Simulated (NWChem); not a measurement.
# doublet [HNO2]+ at 6 levels

Aim: a comparison of 6 runs (UHF/STO-3G, UHF/3-21G, UM06-2X/def2-TZVP, UB3LYP/6-31G*, UB3LYP/def2-TZVP) of doublet [HNO2]+. 

Program for the calculation: NWChem 7.3.0.

37 further runs of the same task are left out: 37 set aside as unsound or not needed.

**What is known from experiment.**

Nitrous acid has planar trans and cis conformers, which need separate calculations. For the ideal gas at 0 K, a reference work gives formation enthalpies from the elements of $-17.37 \pm 0.32$ kcal/mol (trans) and $-16.85 \pm 0.32$ kcal/mol (cis) [1]. Another compilation gives $-78.66$ and $-76.57$ kJ/mol, respectively, for the gas [2]; these fit room temperature rather than 0 K, since the thermal shift makes the formation enthalpy more negative by roughly 6 kJ/mol. Both place trans lower, by $0.52$ kcal/mol [1] and $2.09$ kJ/mol [2]. Zero-point energy makes the 0 K formation enthalpies less negative than static reaction energies, by roughly 5 kcal/mol. The total dipole moment of the gas-phase cis conformer is compiled as $1.423$ D [4].

Infrared spectra were taken at 11 K in solid argon, on material sublimed from electron-irradiated ice and redeposited with the argon; both conformers were identified by comparison with literature band positions [3]. The trans lines include the O–H stretch at $3568.4$ cm$^{-1}$, the N=O stretch at $1688.1$ cm$^{-1}$ and, as the lower member of a close pair, the N–O–H bend at $1263.8$ cm$^{-1}$ [3]. For cis, the N=O stretch lies at $1632.8$ cm$^{-1}$ and the N–O stretch at $850.2$ cm$^{-1}$ [3]. These are anharmonic fundamentals of a molecule held in a matrix. A harmonic calculation should place the O–H stretch higher, by roughly 200 cm$^{-1}$, mostly through anharmonicity, with a smaller contribution from the lowering of this mode by argon.

Sources

[1] a printed reference work, on enthalpies of formation of small gas molecules
[2] a printed reference work, on thermochemical data and chemical exergy of inorganic compounds
[3] "VIZSLA -- Versatile Ice Zigzag Sublimation Setup for Laboratory Astrochemistry" (2021, arXiv:2107.00445)
[4] a printed reference work, on electric dipole moments of small molecules

This is context; the session makes no direct comparison.

**1. The structure to begin with**

[HNO2]+: 4 atoms, total charge +1, spin state doublet. SMILES of the parent species: `O=NO`. Geometry: relaxed at PBE0-D4/def2-TZVP. That shape belongs to the parent species and isn't relaxed for this state.

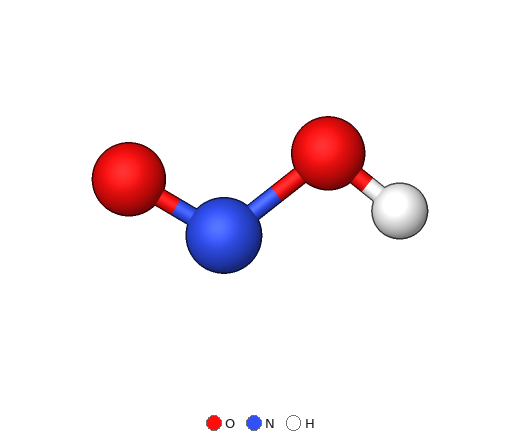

Viewed from a chosen angle; oxygen red, nitrogen blue, hydrogen white.

**2. The energy at UHF/STO-3G (run 1)**

File hno2.xyz:

```xyz
4

O      0.413650     0.047230     1.437260
N      0.320150    -0.419400     0.377370
O     -0.362650     0.434660    -0.492650
H     -0.371140    -0.062490    -1.321980
```

File hno2.nw:

```
START hno2
memory total 2200 mb
charge 1
GEOMETRY noautosym nocenter noautoz
load hno2.xyz
END
BASIS spherical bse
* library STO-3G
END
SCF
nopen 1
uhf
thresh 1e-08
maxiter 80
noprint "final vectors analysis"
END
TASK scf energy
```

On the command line:

```console
$ nwchem hno2.nw > hno2.out
```

Output:

```text
[...]
  functions       =    16
[...]
  wavefunction    = UHF
[...]
         Total SCF energy =   -201.616181612182
      One electron energy =   -407.829776987292
      Two electron energy =    135.659723158658
 Nuclear repulsion energy =     70.553872216452
                       Sz =      0.5000
                 Sz(Sz+1) =      0.7500
                      S^2 =      0.9311
[...]
```

It took 2.3 s on 1 thread of Intel Xeon Platinum 8259CL at 2.50GHz (Skylake/Cascade Lake), shared host; peak memory 0.097 GiB.

**3. The energy at UHF/3-21G (run 2)**

File mol.nw:

```
start mol
memory stack 880 mb heap 220 mb global 1100 mb
charge 1

geometry noautosym nocenter noautoz
  O     0.413650    0.047230    1.437260
  N     0.320150   -0.419400    0.377370
  O    -0.362650    0.434660   -0.492650
  H    -0.371140   -0.062490   -1.321980
end

basis spherical bse
  * library 3-21G
end

scf
  nopen 1
  uhf
  thresh 1e-08
  maxiter 80
  print low
end

task scf energy
```

On the command line:

```console
$ nwchem mol.nw > mol.out
```

Output:

```text
[...]
  functions       =    29
[...]
  wavefunction    = UHF
[...]
         Total SCF energy =   -203.082959661494
      One electron energy =   -409.592962722390
      Two electron energy =    135.956130844443
 Nuclear repulsion energy =     70.553872216452
                       Sz =      0.5000
                 Sz(Sz+1) =      0.7500
                      S^2 =      0.9013
[...]
```

It took 2.8 s on 1 thread of Intel Xeon Platinum 8259CL at 2.50GHz (Skylake/Cascade Lake), shared host; peak memory 0.099 GiB.

Runs 3 to 5 aren't shown in full; the table further down has their settings and results.

**4. A single-point energy at UB3LYP/def2-TZVP (run 6)**

File nw.nw:

```
start nw
title "nitrous acid"
memory 2200 mb
charge 1

geometry noautosym nocenter noautoz
 O     0.413650    0.047230    1.437260
 N     0.320150   -0.419400    0.377370
 O    -0.362650    0.434660   -0.492650
 H    -0.371140   -0.062490   -1.321980
end

basis spherical bse
 * library def2-TZVP
end

dft
 xc b3lyp
 mult 2
 grid fine
 convergence energy 1e-08
 iterations 100
 mulliken
 print medium
end

task dft energy
```

On the command line:

```console
$ nwchem nw.nw > nw.out
```

Output:

```text
[...]
          Wavefunction type:  spin polarized.
          No. of atoms     :     4
          No. of electrons :    23
[...]
          Charge           :     1
          Spin multiplicity:     2
[...]
          AO basis - number of functions:    99
[...]
              XC Information
              --------------
                         B3LYP Method XC Potential
                     Hartree-Fock (Exact) Exchange  0.200
                        Slater Exchange Functional  0.800 local
                    Becke 1988 Exchange Functional  0.720 non-local
              Lee-Yang-Parr Correlation Functional  0.810
                  VWN I RPA Correlation Functional  0.190 local
[...]
 d= 0,ls=0.0,diis     1   -205.1969071376 -2.76D+02  6.56D-03  5.38D-01     3.1
[...]
 d= 0,ls=0.0,diis    15   -205.3834629320 -7.87D-10  9.29D-08  4.10D-11    42.8
[...]
         Total DFT energy =     -205.383462932006
      One electron energy =     -412.580571226365
           Coulomb energy =      160.577194269646
    Exchange-Corr. energy =      -23.933958191739
 Nuclear repulsion energy =       70.553872216452
[...]
      Total Density - Mulliken Population Analysis
     ---------------------------------------------
    Atom       Charge   Shell Charges
 -----------   ------   -------------------------------------------------------
    1 O    8     7.81   0.79  1.17  0.65  0.99  0.31  1.80  1.64  0.39  0.01  0.05  0.00
    2 N    7     6.54   0.82  1.15  0.65  0.80  0.20  1.37  1.19  0.21  0.02  0.11  0.01
    3 O    8     8.06   0.79  1.18  0.63  0.96  0.28  1.83  1.79  0.57  0.00  0.04  0.00
    4 H    1     0.59   0.25  0.29  0.01  0.04
[...]
      <S2> =      0.7575 (Exact =     0.7500)
[...]
```

Wall time 44 s (1 thread of Intel Xeon Platinum 8259CL at 2.50GHz (Skylake/Cascade Lake), shared host); peak memory 0.12 GiB.

**5. The series**

| run | level | iteration cap | module | energy (Eh) | ⟨S²⟩ | wall time |
| --- | --- | --- | --- | --- | --- | --- |
| 1 | UHF/STO-3G | 80 | scf | -201.616182 | 0.931 | 2.3 s |
| 2 | UHF/3-21G | 80 | scf | -203.082960 | 0.901 | 2.8 s |
| 3 | UM06-2X/def2-TZVP | 100 | dft | -205.292056 | 0.761 | 65 s |
| 4 | UB3LYP/6-31G* (spherical functions) | 100 | dft | -205.285214 | 0.757 | 31 s |
| 5 | UB3LYP/6-31G* (Cartesian functions) | 100 | dft | -205.288997 | 0.757 | 34 s |
| 6 | UB3LYP/def2-TZVP | 100 | dft | -205.383463 | 0.757 | 44 s |

**6. Outcome**

| quantity | value |
| --- | --- |
| run 6: total energy | -205.38346 Eh |
| run 6: HOMO energy (highest over α and β) | -18.65 eV |
| run 6: LUMO energy (lowest over α and β) | -14.55 eV |
| run 6: ⟨S²⟩ | 0.757 |

In words: Totals of different functionals can't be ranked against each other. In run 1 the basis is minimal, so the values are rough. Spin contamination of the reference: run 1 ⟨S²⟩ = 0.93, run 2 ⟨S²⟩ = 0.90. All runs together took 3 min, the longest 65 s.
